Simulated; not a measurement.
# FeClO: the cost of one run

Computed with an electronic-structure code (DFT PBE with spin–orbit coupling, plane waves, PAW (the target; the first runs use scalar-relativistic PBE), unless a step's input says otherwise).

1 further run of the same task is left out (set aside as unsound or not needed). Runs told in other sessions of the task aren't counted.

**1. The starting structure**

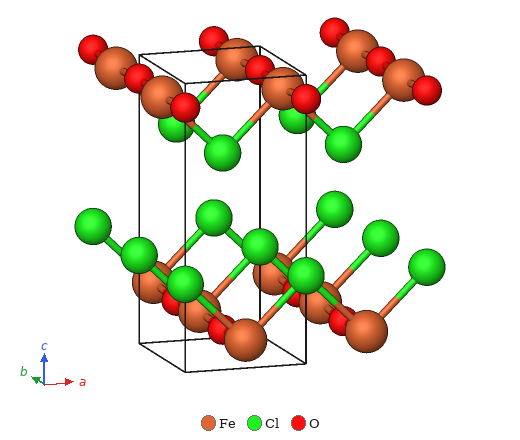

Start, viewed slightly off an axis; iron orange, chlorine green, oxygen red. 2×2×1 cells are drawn. Atoms on the faces are drawn again on the opposite ones.

As a file:

```cif
data_structure
_symmetry_space_group_name_H-M 'Pmmn:1'
_symmetry_Int_Tables_number 59
_cell_length_a 3.3110
_cell_length_b 3.7625
_cell_length_c 7.6754
_cell_angle_alpha 90.000
_cell_angle_beta 90.000
_cell_angle_gamma 90.000
_cell_volume 95.62
loop_
_atom_site_label
_atom_site_type_symbol
_atom_site_symmetry_multiplicity
_atom_site_Wyckoff_symbol
_atom_site_fract_x
_atom_site_fract_y
_atom_site_fract_z
_atom_site_occupancy
Fe1 Fe 2 b 0.50000 0.00000 0.09700 1
Cl1 Cl 2 a 0.00000 0.00000 0.30500 1
O1 O 2 a 0.00000 0.00000 0.91700 1
```

Starting moments: Fe 5.00 μB.

**2. Relaxing cell and atoms (PBE, 6×6×4 mesh)**

File input.yaml:

```yaml
crystal:
  lattice:
    - [3.3109635357, 0.0, 0.0]
    - [0.0, 3.7624585633, 0.0]
    - [0.0, 0.0, 7.6754154691]
  atoms:
    - { symbol: Fe, position: [0.5, 0.0, 0.097], spin: 5.0 }
    - { symbol: Fe, position: [0.0, 0.5, 0.903], spin: 5.0 }
    - { symbol: Cl, position: [0.0, 0.0, 0.305] }
    - { symbol: Cl, position: [0.5, 0.5, 0.695] }
    - { symbol: O, position: [0.0, 0.0, 0.917] }
    - { symbol: O, position: [0.5, 0.5, 0.083] }
basis:
  ecutwfc: 420
  ecutrho_ratio: 4
kpoints:
  mp_grid: { grid: [6, 6, 4] }
hamiltonian:
  xc: pbe
scf:
  occupations: { method: gaussian, width: 0.05 }
output:
  forces: true
  stress: true
  eigenvalues: true
  populations: true
magnetization:
  spin_polarized: true
relax:
  f_tol: 0.03
  max_steps: 60
  cell: { stress_tol: 0.3 }
```

Run with:

```console
$ dft run input.yaml --threads 4 --pin off --max-ram 7168MiB --backend cpu --events-out ev --progress --plain --runs-dir out
```

Q: Estimate wall time and peak memory on 4 threads of Arm Neoverse V2, shared host.

About 1.8 min, with a peak of 0.66 GiB.
